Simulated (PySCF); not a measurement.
**PBE/cc-pVTZ run of HBr (hydrogen bromide)**

Aim: the vertical ionisation energy of HBr (hydrogen bromide) at PBE/cc-pVTZ, from 2 runs. The job is set up through a Python script.

Program for the calculation: PySCF 2.14.0.

4 further runs of the same task are left out: 4 set aside as unsound or not needed. Runs told in other sessions of the task aren't counted.

**Experimental background.**

Compiled equilibrium bond lengths of gaseous HBr are 0.1414 nm from spectroscopy [12] and 1.4145 Å from microwave spectroscopy [14]; a bond length of 1.41 Å is also tabulated [13]. Rotational constants were obtained from infrared line positions of the gas in an absorption cell, with a grating spectrometer that fully separated the lines of the two bromine isotopes [8]. For H⁷⁹Br, B₀ is 8.3516 ± 0.0001 cm⁻¹ and B₁ is 8.1190 ± 0.0001 cm⁻¹; for H⁸¹Br they are 8.3490 ± 0.0002 and 8.1165 ± 0.0002 cm⁻¹ [8]. The derived equilibrium constant of H⁷⁹Br, Bₑ = 8.4678 ± 0.0001 cm⁻¹ [8], is the one that corresponds to a calculated minimum-energy geometry. A compiled B of 8.46 cm⁻¹ [7] lies close to this equilibrium constant and well above B₀. The same infrared study places the fundamental of H⁷⁹Br at 2558.939 ± 0.001 cm⁻¹, and the first overtone at 5027.378 cm⁻¹ for H⁷⁹Br and 5026.636 cm⁻¹ for H⁸¹Br [8]. It also quotes a third overtone of H⁷⁹Br at 9694.495 cm⁻¹ from earlier photographic work [8]. Anharmonic analysis of the band centres gives a harmonic frequency ωₑ of 2649.855 cm⁻¹ for H⁷⁹Br [8]. Anharmonicity thus lowers the fundamental by about 91 cm⁻¹, and a harmonic calculation belongs beside ωₑ. Of the compiled stretching frequencies, 2558 cm⁻¹ for the vapour [18] matches the fundamental and 2650 cm⁻¹ [12] the harmonic value.

The compiled dissociation energies are 87.5 kcal/mol at 298 K [1], 87 kcal/mol [3] and 362 kJ/mol [2], which agree to within about 4 kJ/mol. A static well depth computed without spin-orbit coupling lies higher than the dissociation energy at absolute zero for two reasons: the zero-point energy of the molecule takes away about 16 kJ/mol, and the spin-orbit stabilisation of the free bromine atom about 15 kJ/mol more. At 298 K, thermal enthalpy restores about 4 kJ/mol. The enthalpy of formation of the gas from the elements is compiled as −36.2 kJ/mol [4, 5] and as −8.66 kcal/mol [6], the same value in different units; at 298 K the reference state of bromine is the liquid, so a calculation that starts from gaseous Br₂ must also include its vaporisation. The permanent dipole moment is compiled as 2.74 × 10⁻³⁰ C m [9], 0.82 D [10] and 0.827 D [11], which agree to about one per cent. Mean polarisability volumes are 3.49 Å³ from molar refraction [16], 3.58 × 10⁻²⁴ cm³ in an older compilation [15] and 3.61 × 10⁻²⁴ cm³ [17]; 1 Å³ equals 10⁻²⁴ cm³, so these values span 0.12 Å³. For the deuterated molecule DBr, the magnitude of the ⁷⁹Br nuclear quadrupole coupling is compiled as 533 MHz [19]. Comparison with a computed electric field gradient also requires the quadrupole moment of the ⁷⁹Br nucleus.

Sources

[1] a printed reference work, on bond dissociation energies of gaseous molecules
[2] a printed reference work, on chemical bonds, bond energies and intermolecular forces
[3] a printed reference work, on electronegativity, bond polarity and oxidation numbers
[4] a printed reference work, on thermochemical and physical properties of inorganic compounds
[5] a printed reference work, on standard thermodynamic data of elements and compounds
[6] a printed reference work, on heats and free energies of formation of compounds
[7] a printed reference work, on rotational energy levels and spectroscopy of linear molecules
[8] "Infrared Spectrum of Hydrobromic Aid" (1960, doi:10.6028/jres.064A.039)
[9] a printed reference work, on preparation and properties of halogens and hydrogen halides
[10] a printed reference work, on bond lengths and dipole moments of small molecules
[11] a printed reference work, on permittivity and dipole moments of gases
[12] a printed reference work, on molecular spectroscopy data for small molecules
[13] a printed reference work, on bond energies and bond lengths of simple molecules
[14] a printed reference work, on bond lengths and angles of gas-phase inorganic molecules
[15] a printed reference work, on heats of formation and intermolecular forces of molecules
[16] a printed reference work, on dipole moments and polarizabilities of small molecules
[17] a printed reference work, on molecular dipole moments, polarizabilities and electron affinities
[18] a printed reference work, on XH stretching frequencies of simple hydrides
[19] a printed reference work, on nuclear quadrupole coupling in diatomic halides

The runs below aren't set against these values.

## Step 1: Starting point

The species is HBr (2 atoms), meant as a singlet with charge 0. SMILES: `Br`. The shape is that of a GFN2-xTB optimisation.

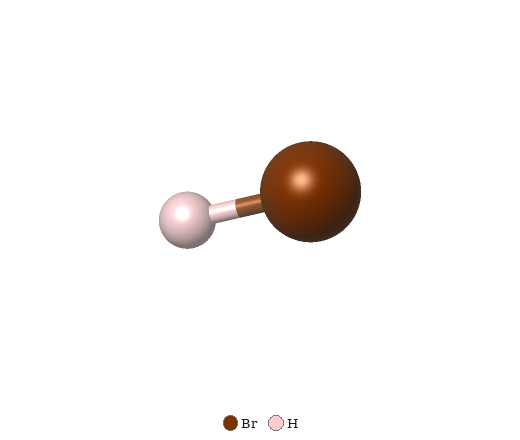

Viewed from a chosen angle; bromine brown, hydrogen pink.

## Step 2: The energy at PBE/cc-pVTZ

File input.py:

```python
from pyscf import gto, dft

molecule = gto.M(
    atom='''
Br      -0.594900       0.214950      -0.300840
H        0.594900      -0.214950       0.300840
''',
    max_memory=1860,
    verbose=4,
    charge=0,
    basis='cc-pvtz',
)

mf = dft.RKS(molecule)
mf.xc = 'pbe'
mf.conv_tol = 1e-10
mf.grids.level = 5
mf.kernel()
if not mf.converged:
    mf = mf.newton().run(mf.mo_coeff, mf.mo_occ)

energy = mf.e_tot
print('E = %.10f Eh' % energy)
```

Run with:

```console
OMP_NUM_THREADS=1 python input.py
```

What it wrote:

```text
PySCF version 2.14.0

[INPUT] num. atoms = 2
[INPUT] num. electrons = 36
[INPUT] charge = 0
[INPUT] spin (= nelec alpha-beta = 2S) = 0
[INPUT] symmetry False subgroup None
[INPUT] Mole.unit = angstrom
[INPUT] Symbol           X                Y                Z      unit          X                Y                Z       unit  Magmom
[INPUT]  1 Br    -0.594900000000   0.214950000000  -0.300840000000 AA   -1.124198071504   0.406196630475  -0.568505207314 Bohr   0.0
[INPUT]  2 H      0.594900000000  -0.214950000000   0.300840000000 AA    1.124198071504  -0.406196630475   0.568505207314 Bohr   0.0

nuclear repulsion = 13.2211464727622
number of shells = 16
number of NR pGTOs = 127
number of NR cGTOs = 57
basis = cc-pvtz
ecp = {}

******** <class 'pyscf.dft.rks.RKS'> ********
method = RKS
initial guess = minao
damping factor = 0
level_shift factor = 0
DIIS = <class 'pyscf.scf.diis.CDIIS'>
diis_start_cycle = 1
diis_space = 8
diis_damp = 0
SCF conv_tol = 1e-10
SCF conv_tol_grad = None
SCF max_cycles = 50
direct_scf = True
direct_scf_tol = 1e-13
XC library pyscf.dft.libxc version 7.0.0
    S. Lehtola, C. Steigemann, M. J.T. Oliveira, and M. A.L. Marques.,  SoftwareX 7, 1–5 (2018)
XC functionals = pbe
    J. P. Perdew, K. Burke, and M. Ernzerhof.,  Phys. Rev. Lett. 77, 3865 (1996)
    J. P. Perdew, K. Burke, and M. Ernzerhof.,  Phys. Rev. Lett. 78, 1396 (1997)
    J. P. Perdew, K. Burke, and M. Ernzerhof.,  Phys. Rev. Lett. 77, 3865 (1996)
    J. P. Perdew, K. Burke, and M. Ernzerhof.,  Phys. Rev. Lett. 78, 1396 (1997)
radial grids:
    Treutler-Ahlrichs [JCP 102, 346 (1995); DOI:10.1063/1.469408] (M4) radial grids

becke partition: Becke, JCP 88, 2547 (1988); DOI:10.1063/1.454033
pruning grids: <function nwchem_prune>
grids dens level: 5
symmetrized grids: False
atomic radii adjust function: <function treutler_atomic_radii_adjust>
small_rho_cutoff = 0
Set gradient conv threshold to 1e-05
Initial guess from minao.
tot grids = 68280
init E= -2573.37265642528
  HOMO = -0.299565326766635  LUMO = -0.036602811859459  gap/eV = 7.15557
cycle= 1 E= -2574.40678797552  delta_E= -1.03  |g|= 0.252  |ddm|= 1.14
  HOMO = -0.260710786384594  LUMO = -0.0402246348429474  gap/eV = 5.99973
cycle= 2 E= -2574.40963268149  delta_E= -0.00284  |g|= 0.147  |ddm|= 0.298
  HOMO = -0.274529766096374  LUMO = -0.035818731502248  gap/eV = 6.49566
cycle= 3 E= -2574.41319973658  delta_E= -0.00357  |g|= 0.0524  |ddm|= 0.149
  HOMO = -0.272542859118249  LUMO = -0.0374938996613476  gap/eV = 6.39601
cycle= 4 E= -2574.4140419457  delta_E= -0.000842  |g|= 0.0025  |ddm|= 0.0394
  HOMO = -0.273299892783557  LUMO = -0.0378504761407958  gap/eV = 6.40690
cycle= 5 E= -2574.41404293711  delta_E= -9.91e-07  |g|= 0.00114  |ddm|= 0.003
  HOMO = -0.273104216782447  LUMO = -0.0377632990168033  gap/eV = 6.40395
cycle= 6 E= -2574.41404322038  delta_E= -2.83e-07  |g|= 7.2e-05  |ddm|= 0.000925
  HOMO = -0.273108501064139  LUMO = -0.0377618752947502  gap/eV = 6.40411
cycle= 7 E= -2574.4140432221  delta_E= -1.72e-09  |g|= 4.16e-06  |ddm|= 6.82e-05
  HOMO = -0.273108695396293  LUMO = -0.0377626485196769  gap/eV = 6.40409
cycle= 8 E= -2574.41404322212  delta_E= -1.27e-11  |g|= 6e-07  |ddm|= 4.83e-06
  HOMO = -0.27310848320225  LUMO = -0.0377623722533649  gap/eV = 6.40409
Extra cycle  E= -2574.41404322211  delta_E= 5.91e-12  |g|= 4.86e-07  |ddm|= 1.06e-06
converged SCF energy = -2574.41404322211
E = -2574.4140432221 Eh
```

Wall time 1.5 s (1 thread of AMD EPYC 9R45 (Zen 5), shared host); peak memory 0.27 GiB.

## Step 3: The doublet cation

File run.py:

```python
from pyscf import gto, dft

mol = gto.M(
    atom=[
    ('Br', (-0.594900, 0.214950, -0.300840)),
    ('H', (0.594900, -0.214950, 0.300840)),
],
    charge=1,
    verbose=3,
    max_memory=1860,
    basis='cc-pvtz',
    spin=1,
)

mf = dft.UKS(mol)
mf.xc = 'pbe'
mf.grids.level = 5
mf.conv_tol = 1e-10
mf.kernel()
if not mf.converged:
    mf = mf.newton().run(mf.mo_coeff, mf.mo_occ)

energy = mf.e_tot
print('E(%s) = %.9f' % ('PBE', energy))
```

Run with:

```console
OMP_NUM_THREADS=1 python run.py
```

What it wrote:

```text
WARN: HOMO -0.661127137602401 >= LUMO -0.660486416258813

converged SCF energy = -2573.98317288117  <S^2> = 0.75255068  2S+1 = 2.0025491
E(PBE) = -2573.983172881
```

Wall time 2.1 s (1 thread of AMD EPYC 9R45 (Zen 5), shared host); peak memory 0.28 GiB.

## Step 4: Results

At PBE/cc-pVTZ:

```
                                          quantity           value
                         singlet HBr: total energy  -2574.41404 Eh
                        singlet HBr: dipole moment          0.90 D
                          singlet HBr: HOMO energy        -7.43 eV
                          singlet HBr: LUMO energy        -1.03 eV
                        singlet HBr: HOMO–LUMO gap         6.40 eV
                      doublet cation: total energy  -2573.98317 Eh
doublet cation: HOMO energy (highest over α and β)       -16.26 eV
 doublet cation: LUMO energy (lowest over α and β)       -16.01 eV
                              doublet cation: ⟨S²⟩           0.753
vertical ionisation energy (to the doublet cation)       11.725 eV
```

**Reading.** Removing an electron at fixed nuclei costs 11.72 eV (270 kcal/mol). −ε(HOMO) before ionisation, 7.43 eV, is 4.29 eV below this ionisation energy.
